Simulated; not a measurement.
# triplet SF2: levels of theory compared

Aim: a comparison of 6 runs (U-revPBE/def2-TZVP, U-wB97M-V/def2-TZVP, UB3LYP/def2-TZVP, UBLYP/def2-TZVP, UHSE06/def2-TZVP, UCCSD/def2-TZVP) of triplet SF2. 

The results are computed with an electronic-structure code.

42 further runs of the same task are left out: 42 set aside as unsound or not needed.

**What is known from experiment.**

Sulfur difluoride (SF$_2$), free molecule

Sulfur difluoride is a bent triatomic molecule with a singlet ground state, $\tilde{X}\,^1A_1$ [5]. The data below refer to the gas, except for one set of vibrational frequencies measured in a matrix.

Microwave spectroscopy gives an S–F bond length of $1.5921$ Å and an F–S–F angle of $98.20^\circ$, as compiled in a reference work [2]. A second compilation lists $158.8$ pm and $98^\circ$ [1]. The two lengths differ by about $0.4$ pm, while the angles agree to the nearest degree.

The electric dipole moment is tabulated as $3.50 \times 10^{-30}$ C m [3] and as $1.05$ D [4], which are the same value to the precision quoted.

For the vibrational fundamentals of the ground state, a compilation of gas-phase spectroscopy gives $840$ cm$^{-1}$ for the symmetric stretch $\nu_1$, $357$ cm$^{-1}$ for the bend $\nu_2$ and $809$ cm$^{-1}$ for the antisymmetric stretch $\nu_3$ [7]. Later high-resolution work on the gas places $\nu_3$ a few wavenumbers higher. Compiled values for the matrix-isolated molecule are $825.4$, $357.5$ and $799.2$ cm$^{-1}$ in the same order [6]. The matrix values of the two stretches are thus lower by about $15$ and $10$ cm$^{-1}$, whereas the bend is almost unchanged. Anharmonicity puts the observed stretching fundamentals below the corresponding harmonic frequencies, by roughly $10$ cm$^{-1}$.

Three $5p$ Rydberg states have been observed by mass-selective (3+1) resonance-enhanced multiphoton ionization of $^{32}$SF$_2$, made by a pulsed discharge through SF$_6$ and argon in a molecular beam [5]. Their 0–0 band origins, given as three-photon energies above the vibrationless level of the ground state, are $71837$ cm$^{-1}$ for $\tilde{K}(5p_1)$, $72134$ cm$^{-1}$ for $\tilde{L}(5p_2)$ and $72336$ cm$^{-1}$ for $\tilde{M}(5p_3)$ [5]. These are energies between vibrational levels, and neither vertical excitation energies nor maxima of one-photon absorption. The symmetric S–F stretch, read from the band intervals of each progression, is $915$ cm$^{-1}$ in $\tilde{K}$, $912$ cm$^{-1}$ in $\tilde{L}$ and $926$ cm$^{-1}$ in $\tilde{M}$ [5]. These three frequencies describe the excited states and are to be compared with calculations on those states, not on the ground state.

Sources

[1] a printed reference work, on bonding and geometry of period 3 fluorides
[2] a printed reference work, on gas-phase molecular structures of inorganic molecules
[3] a printed reference work, on dipole and quadrupole moments of gas molecules
[4] a printed reference work, on electric dipole moments of small molecules
[5] "Observation of the 5p Rydberg states of sulfur difluoride radical by resonance-enhanced multiphoton ionization spectroscopy" (2008, arXiv:0808.1200)
[6] a printed reference work, on vibrational frequencies of triatomic metal halide molecules
[7] a printed reference work, on vibrational frequencies of triatomic metal halides

The runs below aren't set against these values.

**1. The structure to begin with**

The species is SF2 (3 atoms), meant as a triplet with charge 0. As SMILES of the parent species, `FSF`. Geometry: relaxed at PBE0-D4/def2-TZVP. That shape belongs to the parent species and isn't relaxed for this state.

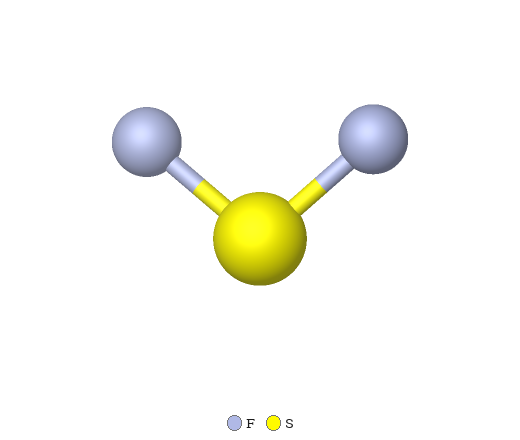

Viewed from a chosen angle; fluorine light blue, sulfur yellow.

**2. A single-point energy at U-revPBE/def2-TZVP (run 1)**

job.yaml reads:

```yaml
basis:
  gaussian:
    orbitals: def2-TZVP
crystal:
  periodic: [false, false, false]
  atoms:
    - {symbol: F, position_ang: [0.440140, 1.116450, 0.365400]}
    - {symbol: S, position_ang: [-0.601990, 0.126530, -0.315250]}
    - {symbol: F, position_ang: [0.161840, -1.242970, -0.050150]}
magnetization:
  spin_polarized: true
  initial_magnetization: 2
hamiltonian:
  xc: {name: revPBE}
accuracy: high
output: {orbitals: {seedname: orbitals}}
```

Run with:

```sh
dft run job.yaml --threads 1 --pin off --max-ram 3480MiB --events-out events.jsonl --progress --plain --runs-dir runs
```

Output:

```text
Warning: RAYON_NUM_THREADS=1 ignored (pool sized by the plan → 1); use --threads N
Functional definition: revPBE
  name "revPBE"
  parameter kappa = 1.245
  parameter beta = 0.06672455060314922
  exchange = pbe_x(kappa = kappa, mu = beta*pi^2/3)
  correlation = pbe_c(beta = beta)
1532 factors; integrals over basis functions are off by at most 3.3e-9 eV
mean field evaluation 1: about -16262.4576 eV, gradient 2.7e1 eV
mean field evaluation 2: about -16253.1411 eV, gradient 6.2e1 eV
mean field evaluation 4: about -16264.3516 eV, gradient 9.1e-1 eV
mean field evaluation 8: about -16264.3536 eV, gradient 3.0e-2 eV
mean field evaluation 16: about -16264.3536 eV, gradient 3.3e-6 eV
mean field evaluation 32: about -16263.5044 eV, gradient 8.9e-1 eV
mean field -16264.35363108 eV, -597.7039715675 hartree, gradient 1.4e-8 eV, S^2 2.003119; 3 other end points of the search recorded, 0 dependent functions left out
reference -16264.35363391 eV, -597.7039716712 hartree; 18, 16 occupied and 81, 83 virtual orbitals, 1532 factors
Total energy: -16264.35363391 eV, -597.7039716712 hartree
```

Run time: 9.3 s. Hardware: 1 thread of Arm Neoverse V1, shared host; peak memory 0.23 GiB.

**3. The energy at U-wB97M-V/def2-TZVP (run 2)**

input.yaml reads:

```yaml
crystal:
  periodic: [false, false, false]
  atoms:
    - {symbol: F, position_ang: [0.440140, 1.116450, 0.365400]}
    - {symbol: S, position_ang: [-0.601990, 0.126530, -0.315250]}
    - {symbol: F, position_ang: [0.161840, -1.242970, -0.050150]}
basis:
  gaussian:
    orbitals: def2-TZVP
magnetization:
  spin_polarized: true
  initial_magnetization: 2
hamiltonian:
  xc: {name: wB97M-V}
accuracy: high
output: {orbitals: {seedname: orbitals}}
```

Run with:

```sh
dft run input.yaml --threads 1 --pin off --max-ram 3480MiB --events-out events.jsonl --progress --plain --runs-dir runs
```

Output (excerpt; [...] marks lines left out):

```text
Warning: RAYON_NUM_THREADS=1 ignored (pool sized by the plan → 1); use --threads N
Functional definition: wB97M-V
  name "wB97M-V"
[...]
  gx(w, u) = 1 - cx + cx01*u + cx10*w
  gss(w, u) = css00 + css04*u^4 + css10*w + css20*w^2 + css43*w^4*u^3
  gos(w, u) = cos00 + cos10*w + (cos20 + cos21*u)*w^2 + (cos60 + cos61*u)*w^6
[...]
      + integral(e_c_pw_mod_opposite_spin*gos(b97_w_opposite, b97_u_opposite)) + vv10(b, c)
1532 factors; integrals over basis functions are off by at most 3.3e-9 eV
219 factors; integrals over basis functions are off by at most 1.8e-9 eV
[...]
mean field -16265.95263607 eV, -597.7627339168 hartree, gradient 3.1e-8 eV, S^2 2.002983; 1 other end points of the search recorded, 0 dependent functions left out
reference -16265.95263855 eV, -597.7627340080 hartree; 18, 16 occupied and 81, 83 virtual orbitals, 1532 factors
Total energy: -16265.95263855 eV, -597.7627340080 hartree
```

It took 54 s on 1 thread of Arm Neoverse V1, shared host; peak memory 0.63 GiB.

Run 3 isn't shown in full; the table further down has it.

**4. The energy at UBLYP/def2-TZVP (run 4)**

job.yaml reads:

```yaml
crystal:
  periodic: [false, false, false]
  atoms:
    - {symbol: F, position_ang: [0.440140, 1.116450, 0.365400]}
    - {symbol: S, position_ang: [-0.601990, 0.126530, -0.315250]}
    - {symbol: F, position_ang: [0.161840, -1.242970, -0.050150]}
basis:
  gaussian: {orbitals: def2-TZVP}
magnetization: {spin_polarized: true, initial_magnetization: 2}
hamiltonian: {xc: {name: BLYP}}
output: {orbitals: {seedname: orbitals}}
accuracy: high
total_charge: 0
```

Run with:

```sh
dft run job.yaml --threads 1 --pin off --max-ram 3480MiB --events-out events.jsonl --progress --plain --runs-dir runs
```

Output:

```text
Warning: RAYON_NUM_THREADS=1 ignored (pool sized by the plan → 1); use --threads N
Functional definition: BLYP
  name "BLYP"
  parameter beta = 0.0042
  parameter a = 0.04918
  parameter b = 0.132
  parameter c = 0.2533
  parameter d = 0.349
  exchange = b88_x(beta = beta)
  correlation = lyp_c(a = a, b = b, c = c, d = d)
1532 factors; integrals over basis functions are off by at most 3.3e-9 eV
mean field evaluation 1: about -16265.5550 eV, gradient 3.0e1 eV
mean field evaluation 2: about -16252.6919 eV, gradient 7.2e1 eV
mean field evaluation 4: about -16267.8958 eV, gradient 1.2e0 eV
mean field evaluation 8: about -16267.8994 eV, gradient 3.2e-2 eV
mean field evaluation 16: about -16267.8994 eV, gradient 2.3e-6 eV
mean field evaluation 32: about -16267.0751 eV, gradient 8.6e-1 eV
mean field -16267.89940369 eV, -597.8342763073 hartree, gradient 2.9e-8 eV, S^2 2.002634; 4 other end points of the search recorded, 0 dependent functions left out
reference -16267.89944052 eV, -597.8342776607 hartree; 18, 16 occupied and 81, 83 virtual orbitals, 1532 factors
Total energy: -16267.89944052 eV, -597.8342776607 hartree
```

Wall time 9.3 s (1 thread of Arm Neoverse V1, shared host); peak memory 0.23 GiB.

Run 5 isn't shown in full; the table further down has it.

**5. A single-point energy at UCCSD/def2-TZVP (run 6)**

molecule.yaml reads:

```yaml
crystal:
  periodic: [false, false, false]
  atoms:
    - {symbol: F, position_ang: [0.440140, 1.116450, 0.365400]}
    - {symbol: S, position_ang: [-0.601990, 0.126530, -0.315250]}
    - {symbol: F, position_ang: [0.161840, -1.242970, -0.050150]}
basis:
  gaussian:
    orbitals: def2-TZVP
magnetization:
  spin_polarized: true
  initial_magnetization: 2
correlation:
  method: ccsd
  frozen_orbitals: {F: 1, S: 5}
accuracy: high
scf:
  omitted_lower_state_checks: [cluster_reference, increment]
```

Run with:

```sh
dft run molecule.yaml --threads 1 --pin off --max-ram 3480MiB --events-out events.jsonl --progress --plain --runs-dir runs
```

Output (excerpt; [...] marks lines left out):

```text
Warning: RAYON_NUM_THREADS=1 ignored (pool sized by the plan → 1); use --threads N
Functional definition: HF
  name "HF"
[...]
1532 factors; integrals over basis functions are off by at most 3.3e-9 eV
[...]
mean field -16227.73191281 eV, -596.3581482439 hartree, gradient 2.5e-8 eV, S^2 2.030828; 3 other end points of the search recorded, 0 dependent functions left out
7 core orbitals not correlated: weight in the atoms' cores, before any rotation towards them, 1.000 or more for the frozen orbitals, at most 0.000 for the correlated occupied ones
reference -16227.73191281 eV, -596.3581482439 hartree; 11, 9 occupied and 81, 83 virtual orbitals, 1532 factors
second order -17.90284757 eV of doubles, -0.00000000 eV of singles
cycle   1  -17.64294898 eV  change    2.6e-1 eV  update   1.1e-1
[...]
cycle  22  -18.24141513 eV  change  -1.5e-10 eV  update   1.1e-9
Total energy: -16245.97332794 eV, -597.0285078855 hartree
Checks for a lower state left out: cluster_reference, increment
```

Wall time 28 s (1 thread of Arm Neoverse V1, shared host); peak memory 0.9 GiB.

**6. Overview of the runs**

```csv
run,level,frozen core orbitals,energy (Eh),HOMO energy (eV),⟨S²⟩,wall time
1,U-revPBE/def2-TZVP,–,-597.703972,-3.21,2.003,9.3 s
2,U-wB97M-V/def2-TZVP,–,-597.762734,-6.66,2.003,54 s
3,UB3LYP/def2-TZVP,–,-597.851032,-4.39,2.005,8.1 s
4,UBLYP/def2-TZVP,–,-597.834278,-3.11,2.003,9.3 s
5,UHSE06/def2-TZVP,–,-597.493075,-4.26,2.006,8.7 s
6,UCCSD/def2-TZVP,7,-597.028508,–,2.031,28 s
```

**7. Summary of results**

| quantity | value |
| --- | --- |
| run 6: total energy | -597.02851 Eh |
| run 6: correlation energy (7 core orbitals frozen) | -670.4 mEh |
| run 6: ⟨S²⟩ of the reference determinant | 2.031 |
| run 6: T1 diagnostic | 0.020 |

**Reading.** Totals of different functionals can't be ranked against each other. All runs together took 2 min, the longest 54 s.
